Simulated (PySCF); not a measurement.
# BH (SMILES [BH]): levels of theory compared

We compute a comparison of 6 runs (B3LYP/def2-TZVPPD, BHLYP/def2-TZVPPD, BLYP/def2-TZVPPD, PBE0/def2-TZVPPD, TPSS/def2-TZVPPD, wB97X/def2-TZVPPD) of BH. The job is set up through a Python script.

The calculation is run with PySCF 2.14.0.

2 further runs of the same task are left out: 1 that didn't finish, 1 set aside as unsound or not needed.

**Experimental background.**

The sharpest test is rotational. For ¹¹BH in its ground state, X¹Σ⁺ (v=0), the J=1–0 transition lies at 708309.211 MHz with hyperfine structure removed, uncertain by 9 kHz [5]. It was measured by millimetre-wave spectroscopy with fluorescence detection, in a supersonic beam made by photodissociating diborane in argon [5]. The frequency is close to 2B₀, not B₀ itself.

The same work gives ground-state ¹¹B constants: a quadrupole coupling eq₀Q of −6.43 ± 0.05 MHz and a nuclear spin-rotation constant of 0.410 ± 0.005 MHz [5]. Both test a calculation to about 1%.

Constants for the excited A¹Π (v=0) state come from fitting six components to the optical R(0) line [5] and are much coarser. The ¹¹B quadrupole couplings are eq₀Q = 30 ± 6 MHz and eq₂Q = −27 ± 6 MHz [5], good only for a rough comparison, and the sign and size of eq₂Q depend on the convention used to define it. The nuclear spin–electron orbital constants are 108 ± 11 MHz for ¹¹B and 36 ± 5 MHz for ¹H [5].

Reference works give a bond length of 1.232 Å [4] or 1.233 Å [6], and a harmonic frequency ωₑ of 2366.9 cm⁻¹ [4]. The latter compares directly with a computed harmonic frequency, not with an observed fundamental.

The compiled thermochemistry is looser. The standard enthalpy of formation of the gas is given as 443 ± 8 kJ/mol [1]; an older figure is 449.61 kJ/mol at 298 K [2, 3], with 446.4 kJ/mol at 0 K [3]. The older 298 K figure falls within the uncertainty of the first, so these values cannot separate methods that differ by a few kJ/mol.

The compiled bond enthalpy at 298 K is 79 ± 1 kcal/mol [7], and the atomization energy is 79.1 kcal/mol [8]. Both are old and appear low, since later work gives about 82 kcal/mol.

Zero-point motion, absent from a static calculation, lowers the dissociation energy by roughly 3 kcal/mol and the rotational frequency by roughly 2%.

Sources

[1] a printed reference work, on thermochemical and electrochemical data tables
[2] a printed reference work, on thermochemical data of aluminium and boron compounds
[3] a printed reference work, on gas-phase heats of formation of small molecules
[4] a printed reference work, on ab initio calculations of small molecule properties
[5] "Vibrational branching ratios and hyperfine structure of $^{11}$BH and its suitability for laser cooling" (2014, arXiv:1404.6174)
[6] a printed reference work, on bond force constants and lengths of diatomic molecules
[7] a printed reference work, on ionic radii and diatomic bond strengths tables
[8] a printed reference work, on bond energies and atomization of binary compounds

The runs below aren't set against these values.

### Step 1. The molecule

BH: 2 atoms, total charge 0, spin state singlet. As SMILES, `[BH]`. The bond length is the measured one.

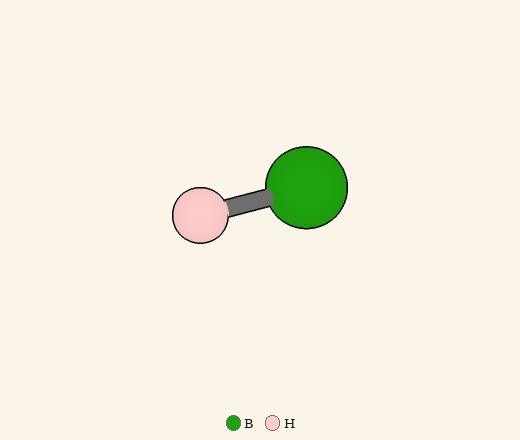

Viewed from a chosen angle; boron green, hydrogen pink.

### Step 2. A single-point energy at B3LYP/def2-TZVPPD (run 1)

job.py

```python
# borane(1)
from pyscf import gto, dft

mol = gto.M(
    atom=[
    ('B', (0.000000, 0.000000, 0.000000)),
    ('H', (0.000000, 0.000000, 1.232400)),
],
    verbose=3,
    charge=0,
    max_memory=1860,
    spin=0,
    basis='def2-tzvppd',
)

calc0 = dft.RKS(mol)
calc0.xc = 'b3lyp'
calc0.conv_tol = 1e-10
calc0.grids.level = 5
calc0.kernel()
if not calc0.converged:
    calc0 = calc0.newton().run(calc0.mo_coeff, calc0.mo_occ)

e_final = calc0.e_tot
print('E(%s) = %.9f' % ('B3LYP', e_final))
```

On the command line:

```console
$ OMP_NUM_THREADS=1 python job.py
```

What it wrote:

```text
converged SCF energy = -25.2997487251757
E(B3LYP) = -25.299748725
```

Run time: 2.2 s. Hardware: 1 thread of Arm Neoverse V1, shared host; peak memory 0.26 GiB.

### Step 3. The energy at BHLYP/def2-TZVPPD (run 2)

job.py

```python
# borane(1)
from pyscf import gto, dft

mol = gto.M(
    atom='B 0.000000 0.000000 0.000000; H 0.000000 0.000000 1.232400',
    verbose=3,
    max_memory=1860,
    basis='def2-tzvppd',
)

ks = dft.RKS(mol)
ks.xc = 'bhandhlyp'
ks.grids.level = 5
ks.conv_tol = 1e-10
ks.kernel()
if not ks.converged:
    ks = ks.newton().run(ks.mo_coeff, ks.mo_occ)

energy = ks.e_tot
print(f'total energy: {energy:.8f} hartree')
```

On the command line:

```console
$ OMP_NUM_THREADS=1 python job.py
```

What it wrote:

```text
converged SCF energy = -25.2836004485494
total energy: -25.28360045 hartree
```

Wall time 2.2 s (1 thread of Arm Neoverse V1, shared host); peak memory 0.26 GiB.

Runs 3 to 4 aren't shown in full; the table further down has their settings and results.

### Step 4. The energy at TPSS/def2-TZVPPD (run 5)

run.py

```python
# borane(1)
from pyscf import gto, dft

mol = gto.Mole()
mol.atom = '''
B      0.000000     0.000000     0.000000
H      0.000000     0.000000     2.328898
'''
mol.basis = 'def2-tzvppd'
mol.unit = 'bohr'
mol.max_memory = 1860
mol.verbose = 3
mol.charge = 0
mol.build()

ks = dft.RKS(mol)
ks.xc = 'tpss'
ks.conv_tol = 1e-10
ks.grids.level = 5
ks.kernel()
if not ks.converged:
    ks = ks.newton().run(ks.mo_coeff, ks.mo_occ)

e_final = ks.e_tot
print('E(%s) = %.9f' % ('TPSS', e_final))
```

On the command line:

```console
$ OMP_NUM_THREADS=1 python run.py
```

What it wrote:

```text
converged SCF energy = -25.3021722887448
E(TPSS) = -25.302172289
```

Wall time 3.9 s (1 thread of Arm Neoverse V1, shared host); peak memory 0.29 GiB.

### Step 5. A single-point energy at wB97X/def2-TZVPPD (run 6)

run.py

```python
from pyscf import gto, dft

mol = gto.Mole()
mol.atom = [
    ('B', (0.000000, 0.000000, 0.000000)),
    ('H', (0.000000, 0.000000, 1.232400)),
]
mol.basis = 'def2-tzvppd'
mol.verbose = 3
mol.max_memory = 1860
mol.build()

mf = dft.RKS(mol)
mf.xc = 'wb97x'
mf.grids.level = 5
mf.conv_tol = 1e-10
mf.kernel()
if not mf.converged:
    mf = mf.newton().run(mf.mo_coeff, mf.mo_occ)

energy = mf.e_tot
print('E(%s) = %.9f' % ('WB97X', energy))
```

On the command line:

```console
$ OMP_NUM_THREADS=1 python run.py
```

What it wrote:

```text
converged SCF energy = -25.2852450471742
E(WB97X) = -25.285245047
```

It took 2.5 s on 1 thread of Arm Neoverse V1, shared host; peak memory 0.26 GiB.

### Step 6. Overview of the runs

```
run              level  energy (Eh)  dipole moment (D)  HOMO energy (eV)  LUMO energy (eV)  wall time
  1  B3LYP/def2-TZVPPD   -25.299749               1.57             -6.53             -2.61      2.2 s
  2  BHLYP/def2-TZVPPD   -25.283600               1.63             -7.78             -1.23      2.2 s
  3   BLYP/def2-TZVPPD   -25.281468               1.52             -5.46             -3.36      2.1 s
  4   PBE0/def2-TZVPPD   -25.247689               1.59             -6.67             -2.35      2.1 s
  5   TPSS/def2-TZVPPD   -25.302172               1.59             -5.69             -3.15      3.9 s
  6  wB97X/def2-TZVPPD   -25.285245               1.68             -9.11              0.02      2.5 s
```

### Step 7. Results

```
            quantity         value
 run 6: total energy  -25.28525 Eh
run 6: dipole moment        1.68 D
  run 6: HOMO energy      -9.11 eV
  run 6: LUMO energy       0.02 eV
run 6: HOMO–LUMO gap       9.13 eV
```

What this shows: The dipole moment (its size) runs from 1.52 D (BLYP/def2-TZVPPD) to 1.68 D (wB97X/def2-TZVPPD). The HOMO–LUMO gap runs from 2.10 eV (BLYP/def2-TZVPPD) to 9.13 eV (wB97X/def2-TZVPPD). Totals of different functionals can't be ranked against each other. All runs together took 15 s, the longest 3.9 s.
